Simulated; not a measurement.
**S2 (sulfur dimer): levels of theory compared**

We compute a comparison of 6 runs (U-revPBE/STO-3G, UB3LYP/STO-3G, UHSE06/STO-3G, UPBE/STO-3G, RPA@PBE/STO-3G, UBCCD(T)/STO-3G) of S2 (sulfur dimer). 

The calculation is run with an electronic-structure code.

41 further runs of the same task are left out: 19 that didn't finish, 22 set aside as unsound or not needed.

**What is known from experiment.**

Reference works put the equilibrium bond length of gaseous S₂ at 1.889 Å [7] and, rounded, 1.89 Å [8]. The harmonic stretching constant is 725.68 cm⁻¹ for ³²S₂ [7], with 725.6 cm⁻¹ also tabulated [8]; both are harmonic constants, not observed fundamentals. For dissociation into two sulfur atoms, compilations give 102.6 kcal/mol at 298 K [4], a figure that recurs as the S–S bond energy [5], and a D₀ of 4.38 eV [6]. D₀ is counted from the lowest vibrational level to ground-state atoms. A well depth calculated without spin-orbit coupling should therefore exceed it by about 0.09 eV, half from zero-point energy and half from the spin-orbit splitting of the atoms. The compiled enthalpy of formation of the gas is 30.80 ± 0.2 kcal/mol at 0 K [1] and 31.02 kcal/mol at 298.15 K, the latter relative to rhombic sulfur [2]; a third table has 129.03 kJ/mol [3], which falls between them. These enthalpies involve the solid element as well as the molecule, so the dissociation energy is the more direct comparison for a molecular calculation.

The first ionisation energy is compiled as 9.36 eV [9] and 9.4 eV [8], while a photoelectron value of 9.38 eV is quoted from earlier work [10]. The compiled electron affinity is 1.66 eV [11]. Double ionisation was measured by electron-ion coincidence spectroscopy on an effusive vapour from heated HgS, with ion selection used to exclude mercury contamination [10]. Spectra taken at photon energies of 40.81 and 90 eV were very similar and place vertical double ionisation at 27.3 ± 0.8 eV, leading to the ¹Σg⁺ state formed by removing the two outermost πg electrons [10]. By comparison with calculations, the next two dication states were assigned as 1 ³Σu⁺, a weak shoulder with an energy of 28.8 ± 0.8 eV, and 1 ³Δu, a stronger peak near 30.0 ± 0.8 eV [10]. In the charge-separated channel, which yields S⁺ + S⁺, the most prominent feature lies at 30.9 ± 0.8 eV and was identified as 1 ³Πg [10]. The error ranges of neighbouring dication states overlap.

Sources

[1] a printed reference work, on enthalpies of formation of small gas molecules
[2] a printed reference work, on heats and free energies of formation of compounds
[3] a printed reference work, on thermochemical and exergy tables of inorganic chemicals
[4] a printed reference work, on bond dissociation energies of gaseous molecules
[5] a printed reference work, on lone pairs, electronegativity and diatomic bond energies
[6] a printed reference work, on spectroscopic constants of diatomic molecules
[7] a printed reference work, on spectroscopic constants of diatomic molecules
[8] a printed reference work, on atomic polarizabilities and spectroscopic constants of diatomic molecules
[9] a printed reference work, on ionic radii, ionisation potentials and electron affinities
[10] "An experimental and theoretical characterization of the electronic structure of doubly ionised disulfur" (2022, doi:10.1038/s41598-022-16327-8)
[11] a printed reference work, on molecular dipole moments, polarizabilities and electron affinities

This is context; the session makes no direct comparison.

### Step 1. The system as given

S2: 2 atoms, total charge 0, spin state triplet. As SMILES, `S=S`. The S2–S1 distance was set to 2.834 Å, away from the relaxed value.

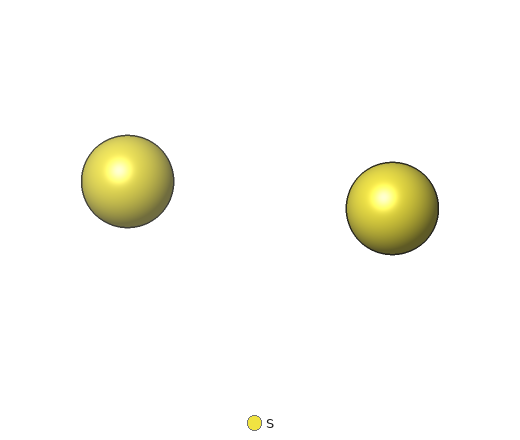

Viewed from a chosen angle; sulfur yellow.

### Step 2. A single-point energy at U-revPBE/STO-3G (run 1)

Input file in.yaml:

```yaml
crystal:
  periodic: [false, false, false]
  atoms:
    - {symbol: S, position_ang: [0.000000, 0.000000, -0.944600]}
    - {symbol: S, position_ang: [0.000000, 0.000000, 1.889200]}
basis:
  gaussian: {orbitals: STO-3G}
accuracy: high
magnetization: {spin_polarized: true, initial_magnetization: 2}
hamiltonian: {xc: {name: revPBE}}
```

Launch:

```
$ dft run in.yaml --threads 1 --pin off --max-ram 2610MiB --events-out events.jsonl --progress --plain --runs-dir runs
```

The log of the run:

```text
Warning: RAYON_NUM_THREADS=1 ignored (pool sized by the plan → 1); use --threads N
Functional definition: revPBE
  name "revPBE"
  parameter kappa = 1.245
  parameter beta = 0.06672455060314922
  exchange = pbe_x(kappa = kappa, mu = beta*pi^2/3)
  correlation = pbe_c(beta = beta)
279 factors; integrals over basis functions are off by at most 1.1e-8 eV
mean field evaluation 1: about -21421.7884 eV, gradient 8.2e-1 eV
mean field evaluation 2: about -21421.7946 eV, gradient 3.3e-1 eV
mean field evaluation 4: about -21421.7775 eV, gradient 5.9e-2 eV
mean field evaluation 8: about -21421.7775 eV, gradient 6.6e-5 eV
mean field evaluation 16: about -21420.7330 eV, gradient 2.5e-1 eV
mean field evaluation 32: about -21417.1018 eV, gradient 5.0e-1 eV
mean field evaluation 64: about -21421.2336 eV, gradient 2.4e-1 eV
mean field evaluation 96: about -21419.8481 eV, gradient 3.2e-1 eV
mean field evaluation 128: about -21421.2316 eV, gradient 1.3e-1 eV
mean field -21421.77753998 eV, -787.2358043919 hartree, gradient 4.5e-11 eV, S^2 2.000040; 12 other end points of the search recorded, 0 dependent functions left out
reference -21421.77754160 eV, -787.2358044516 hartree; 17, 15 occupied and 1, 3 virtual orbitals, 279 factors
Total energy: -21421.77754160 eV, -787.2358044516 hartree
```

Wall time 3.9 s (1 thread of Arm Neoverse V2, shared host); peak memory 0.1 GiB.

### Step 3. The energy at UB3LYP/STO-3G (run 2)

Input file job.yaml:

```yaml
crystal:
  periodic: [false, false, false]
  atoms:
    - {symbol: S, position_ang: [0.000000, 0.000000, -0.944600]}
    - {symbol: S, position_ang: [0.000000, 0.000000, 1.889200]}
basis:
  gaussian: {orbitals: STO-3G}
magnetization: {spin_polarized: true, initial_magnetization: 2}
hamiltonian: {xc: {name: B3LYP}}
accuracy: high
```

Launch:

```
$ dft run job.yaml --threads 1 --pin off --max-ram 2610MiB --events-out events.jsonl --progress --plain --runs-dir runs
```

The log of the run, cut to the lines that bear on the results:

```text
Warning: RAYON_NUM_THREADS=1 ignored (pool sized by the plan → 1); use --threads N
Functional definition: B3LYP
  name "B3LYP"
[...]
279 factors; integrals over basis functions are off by at most 1.1e-8 eV
[...]
mean field -21425.32525429 eV, -787.3661804880 hartree, gradient 3.8e-8 eV, S^2 2.227116; 13 other end points of the search recorded, 0 dependent functions left out
reference -21425.32527689 eV, -787.3661813186 hartree; 17, 15 occupied and 1, 3 virtual orbitals, 279 factors
Total energy: -21425.32527689 eV, -787.3661813186 hartree
```

Wall time 5.1 s (1 thread of Arm Neoverse V2, shared host); peak memory 0.1 GiB.

Runs 3 to 5 aren't shown in full; the table further down has their settings and results.

### Step 4. The energy at UBCCD(T)/STO-3G (run 6)

Input file in.yaml:

```yaml
crystal:
  periodic: [false, false, false]
  atoms:
    - {symbol: S, position_ang: [0.000000, 0.000000, -0.944600]}
    - {symbol: S, position_ang: [0.000000, 0.000000, 1.889200]}
basis:
  gaussian: {orbitals: STO-3G}
magnetization: {spin_polarized: true, initial_magnetization: 2}
correlation: {method: bccd_t, frozen_orbitals: {S: 5}}
accuracy: high
scf: {omitted_lower_state_checks: [cluster_reference, increment]}
```

Launch:

```
$ dft run in.yaml --threads 1 --pin off --max-ram 2610MiB --events-out events.jsonl --progress --plain --runs-dir runs
```

The log of the run:

```text
Warning: RAYON_NUM_THREADS=1 ignored (pool sized by the plan → 1); use --threads N
[... 24 lines left out ...]
10 core orbitals not correlated: weight in the atoms' cores, before any rotation towards them, 1.000 or more for the frozen orbitals, at most 0.000 for the correlated occupied ones
[... 77 lines left out ...]
Total energy: -21395.55776540 eV, -786.2722454486 hartree
Checks for a lower state left out: cluster_reference, increment
```

It took 1.2 s on 1 thread of Arm Neoverse V2, shared host.

### Step 5. All runs side by side

| run | level | frozen core orbitals | energy (Eh) | ⟨S²⟩ | wall time |
| --- | --- | --- | --- | --- | --- |
| 1 | U-revPBE/STO-3G | – | -787.235804 | 2.000 | 3.9 s |
| 2 | UB3LYP/STO-3G | – | -787.366181 | 2.227 | 5.1 s |
| 3 | UHSE06/STO-3G | – | -787.090927 | 2.363 | 8.1 s |
| 4 | UPBE/STO-3G | – | -787.010923 | 2.000 | 3.9 s |
| 5 | RPA@PBE/STO-3G | 10 | -786.316186 | 2.000 | 6.3 s |
| 6 | UBCCD(T)/STO-3G | 10 | -786.272245 | 2.859 | 1.2 s |

### Step 6. What came out

| quantity | value |
| --- | --- |
| run 6: total energy | -786.27225 Eh |
| run 6: correlation energy (10 core orbitals frozen) | -35.5 mEh |
| run 6: (T) correction | -0.71 mEh |
| run 6: ⟨S²⟩ of the reference determinant | 2.859 |

What this shows: Totals of different functionals can't be ranked against each other. In runs 1, 2, 3, 4, 5, 6 the basis is minimal, so the values are rough. Spin contamination of the reference: run 6 ⟨S²⟩ = 2.86, run 3 ⟨S²⟩ = 2.36, run 2 ⟨S²⟩ = 2.23. Where it is this large, the reference is a mixture of spin states, and values that rest on it are in doubt. All runs together took 29 s, the longest 8.1 s.
